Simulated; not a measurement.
# CH2F2 (SMILES FCF) at 6 levels

We compute a comparison of 6 runs (SVWN5/STO-3G, r2SCAN/STO-3G, RPA@PBE/STO-3G, UMP2/STO-3G, CCSD(T)/STO-3G, FCI/STO-3G) of CH2F2. 

The results are computed with an electronic-structure code.

44 further runs of the same task are left out: 1 that didn't finish, 43 set aside as unsound or not needed.

**Experimental background.**

Difluoromethane is a near-prolate asymmetric top, and its rotational constants are A = 1.639, B = 0.354 and C = 0.309 cm⁻¹ [4]. Compiled values of the gas-phase electric dipole moment are 1.97 D [8], 1.978 D [9] and 6.54 × 10⁻³⁰ C m [7]; the last is an older value and, once converted, slightly below the other two.

Three ground-state vibrational wavenumbers come from an older compilation: 1508 cm⁻¹ for the CH₂ deformation ν₂, 1079 cm⁻¹ for the C–F stretch ν₃ and 532 cm⁻¹ for the CF₂ deformation ν₄ [12]. The ν₃ value is unusual, since this fundamental is normally placed near 1110 cm⁻¹.

The standard enthalpy of formation of the gas is given as −452.2 kJ/mol [5] and −452.3 kJ/mol [6]. An older compiled value, −106.3 kcal/mol [2], is less negative by about 7 kJ/mol. The atomization enthalpy of 420.1 kcal/mol [2] probably rests on that older value and would then be slightly too low. A static calculation leaves out the zero-point energy, roughly 20 kcal/mol, and so gives a larger atomization energy than the measured enthalpy.

The first ionisation energy is 12.71 eV [10]. Dissociative photoionization to CHF₂⁺ and a hydrogen atom has a 0 K onset of 13.060 ± 0.015 eV [1]. The C 1s binding energy, from X-ray photoelectron spectroscopy of the gas, is 296.4 ± 0.2 eV [3].

In the vacuum-ultraviolet absorption spectrum, the first band is centred on 9.28 eV, a value quoted from earlier work that compared absorption with fluorescence [11]. The second band, recorded with synchrotron radiation on commercial gas at room temperature, is most intense at 10.285 eV, above its apparent onset; it is assigned to a Rydberg state with n = 3, whereas the first band is described as largely valence in character [11]. In a reanalysed earlier spectrum, a peak at 11.732 eV is assigned, with the help of a calculation, to the 3¹B₁ valence state, which accounts for some of the peaks in the third band but not for its whole range [11]. The most intense band of the spectrum, also from earlier data, is about 2 eV wide with a broad maximum near 15.7 eV; it overlaps the band before it and is held to contain both valence and Rydberg states, so the maximum is not the energy of a single transition [11].

Sources

[1] a printed reference work, on dissociative photoionization thermochemistry of fluorinated ethenes
[2] a printed reference work, on atomization energies and formation heats of organic molecules
[3] a printed reference work, on core-level binding energies of small gas molecules
[4] a printed reference work, on rotational constants, vibrational frequencies and rotation barriers of molecules
[5] a printed reference work, on standard thermodynamic properties of carbon compounds
[6] a printed reference work, on standard thermodynamic properties of chemical substances
[7] a printed reference work, on molecular polarisabilities and hyperpolarisabilities of small molecules
[8] a printed reference work, on gas-phase electric dipole moments of small molecules
[9] a printed reference work, on electric dipole moments of small molecules
[10] a printed reference work, on gas-phase proton affinities and ionisation energies
[11] "The valence and Rydberg states of difluoromethane: A combined experimental vacuum ultraviolet spectrum absorption and theoretical study by ab initio configuration interaction and density functional computations" (2023, arXiv:2307.13354)
[12] a printed reference work, on photoelectron spectra of fluoromethanes and halogenated ethane

The runs below aren't set against these values.

## (1) The molecule

CH2F2: 5 atoms, total charge 0, spin state singlet. As SMILES, `FCF`. The H5–C2 distance was set to 2.187 Å, away from the relaxed value. At this shape a bond of the SMILES string is far longer than usual.

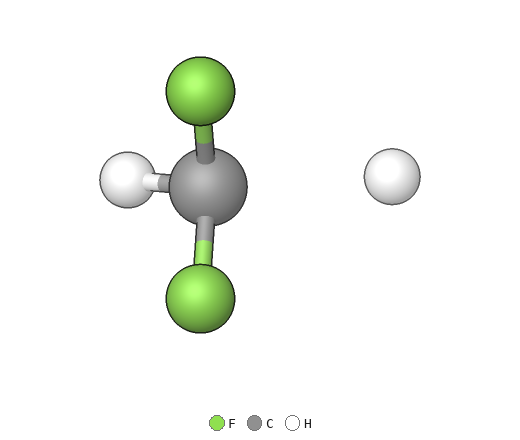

Viewed from a chosen angle; fluorine green, carbon grey, hydrogen white.

## (2) A single-point energy at SVWN5/STO-3G (run 1)

The input, job.yaml:

```yaml
crystal:
  periodic: [false, false, false]
  atoms:
    - {symbol: F, position_ang: [-1.228505, -0.689928, 1.327120]}
    - {symbol: C, position_ang: [-0.145105, -0.898028, 0.546520]}
    - {symbol: F, position_ang: [0.935295, -1.060328, 1.342020]}
    - {symbol: H, position_ang: [-0.297905, -1.814028, -0.030680]}
    - {symbol: H, position_ang: [0.165300, 0.864200, -0.711100]}
basis:
  gaussian:
    orbitals: STO-3G
hamiltonian:
  xc: {name: SVWN5}
accuracy: high
```

On the command line:

```sh
$ dft run job.yaml --threads 1 --pin off --max-ram 2610MiB --events-out events.jsonl --progress --plain --runs-dir runs
```

Log:

```text
Warning: RAYON_NUM_THREADS=1 ignored (pool sized by the plan → 1); use --threads N
Functional definition: SVWN5
  name "SVWN5"
  exchange = slater_x
  correlation = vwn5_c
295 factors; integrals over basis functions are off by at most 3.5e-8 eV
mean field evaluation 1: about -6356.8755 eV, gradient 2.3e1 eV
mean field evaluation 2: about -6348.0658 eV, gradient 2.7e1 eV
mean field evaluation 4: about -6357.5807 eV, gradient 2.0e1 eV
mean field evaluation 8: about -6359.8336 eV, gradient 1.3e1 eV
mean field evaluation 16: about -6360.8034 eV, gradient 2.0e-8 eV
mean field -6360.80342007 eV, -233.7552141801 hartree, gradient 2.1e-8 eV, S^2 0.000000; 0 other end points of the search recorded, 0 dependent functions left out
reference -6360.80342142 eV, -233.7552142299 hartree; 13, 13 occupied and 4, 4 virtual orbitals, 295 factors
Total energy: -6360.80342142 eV, -233.7552142299 hartree
```

It took 0.56 s on 1 thread of Arm Neoverse V2, shared host.

## (3) A single-point energy at r2SCAN/STO-3G (run 2)

The input, in.yaml:

```yaml
crystal:
  periodic: [false, false, false]
  atoms:
    - symbol: F
      position_ang: [-1.228505, -0.689928, 1.327120]
    - symbol: C
      position_ang: [-0.145105, -0.898028, 0.546520]
    - symbol: F
      position_ang: [0.935295, -1.060328, 1.342020]
    - symbol: H
      position_ang: [-0.297905, -1.814028, -0.030680]
    - symbol: H
      position_ang: [0.165300, 0.864200, -0.711100]
basis:
  gaussian: {orbitals: STO-3G}
hamiltonian: {xc: {name: r2SCAN}}
accuracy: high
```

On the command line:

```sh
$ dft run in.yaml --threads 1 --pin off --max-ram 2610MiB --events-out events.jsonl --progress --plain --runs-dir runs
```

Log:

```text
Warning: RAYON_NUM_THREADS=1 ignored (pool sized by the plan → 1); use --threads N
Functional definition: r2SCAN
  name "r2SCAN"
  parameter k0 = 0.174
  parameter k1 = 0.065
  parameter a1 = 4.9479
  exchange = r2scan_x(k0 = k0, k1 = k1, a1 = a1)
  correlation = r2scan_c
295 factors; integrals over basis functions are off by at most 3.5e-8 eV
mean field evaluation 1: about -6400.1427 eV, gradient 2.4e1 eV
mean field evaluation 2: about -6391.5551 eV, gradient 3.0e1 eV
mean field evaluation 4: about -6403.0474 eV, gradient 1.5e1 eV
mean field evaluation 8: about -6404.3062 eV, gradient 7.2e0 eV
mean field evaluation 16: about -6404.4607 eV, gradient 2.3e-8 eV
mean field -6404.46070842 eV, -235.3595899351 hartree, gradient 2.3e-8 eV, S^2 0.000000; 0 other end points of the search recorded, 0 dependent functions left out
reference -6404.46070872 eV, -235.3595899460 hartree; 13, 13 occupied and 4, 4 virtual orbitals, 295 factors
Total energy: -6404.46070872 eV, -235.3595899460 hartree
```

Wall time 2 s (1 thread of Arm Neoverse V2, shared host); peak memory 0.13 GiB.

Runs 3 to 5 aren't shown in full; the table further down has their settings and results.

## (4) A single-point energy at FCI/STO-3G (run 6)

The input, molecule.yaml:

```yaml
crystal:
  periodic: [false, false, false]
  atoms:
    - {symbol: F, position_ang: [-1.228505, -0.689928, 1.327120]}
    - {symbol: C, position_ang: [-0.145105, -0.898028, 0.546520]}
    - {symbol: F, position_ang: [0.935295, -1.060328, 1.342020]}
    - {symbol: H, position_ang: [-0.297905, -1.814028, -0.030680]}
    - {symbol: H, position_ang: [0.165300, 0.864200, -0.711100]}
basis:
  gaussian: {orbitals: STO-3G}
magnetization: {spin_polarized: false, initial_magnetization: 0}
correlation: {method: fci, frozen_orbitals: {C: 1, F: 1, H: 0}}
accuracy: high
```

On the command line:

```sh
$ dft run molecule.yaml --threads 1 --pin off --max-ram 2610MiB --events-out events.jsonl --progress --plain --runs-dir runs
```

Log (excerpt; [...] marks lines left out):

```text
Warning: RAYON_NUM_THREADS=1 ignored (pool sized by the plan → 1); use --threads N
Functional definition: HF
  name "HF"
[...]
295 factors; integrals over basis functions are off by at most 3.5e-8 eV
[...]
mean field -6377.68940611 eV, -234.3757627215 hartree, gradient 1.4e-8 eV, S^2 0.000000; 0 other end points of the search recorded, 0 dependent functions left out; unrestricted orbitals would lower it
[...]
unrestricted determinant -6380.30789811 eV, -234.4719905275 hartree, S^2 0.8910
3 core orbitals not correlated: weight in the atoms' cores, before any rotation towards them, 1.000 or more for the frozen orbitals, at most 0.000 for the correlated occupied ones
reference -6377.68940611 eV, -234.3757627215 hartree; 10, 10 occupied and 4, 4 virtual orbitals, 295 factors
state -6383.62367233 eV, -234.5938429825 hartree
Total energy: -6383.62367233 eV, -234.5938429825 hartree
```

It took 2.9 s on 1 thread of Arm Neoverse V2, shared host; peak memory 0.14 GiB.

## (5) All runs side by side

```csv
run,level,frozen core orbitals,energy (Eh),wall time
1,SVWN5/STO-3G,–,-233.755214,0.56 s
2,r2SCAN/STO-3G,–,-235.359590,2 s
3,RPA@PBE/STO-3G,3,-234.640556,1.3 s
4,UMP2/STO-3G,3,-234.547636,0.12 s
5,CCSD(T)/STO-3G,3,-234.592398,0.12 s
6,FCI/STO-3G,3,-234.593843,2.9 s
```

## (6) Results

```
                                          quantity          value
                               run 6: total energy  -234.59384 Eh
run 6: correlation energy (3 core orbitals frozen)     -218.1 mEh
```

What this shows: Against full CI in this basis: UMP2 +46.2 mEh; CCSD(T) +1.4 mEh. Totals of different functionals can't be ranked against each other. In runs 3, 5 the log says that unrestricted orbitals would lower the reference, so the values rest on an unstable closed-shell determinant (other closed-shell runs at this shape may share the fault). In runs 1, 2, 3, 4, 5, 6 the basis is minimal, so the values are rough. In runs 1, 2, 3, 5 a closed-shell determinant meets a far-stretched bond, which it describes badly. Spin contamination of the reference: run 4 ⟨S²⟩ = 0.89. Where it is this large, the reference is a mixture of spin states, and values that rest on it are in doubt. All runs together took 7 s, the longest 2.9 s.
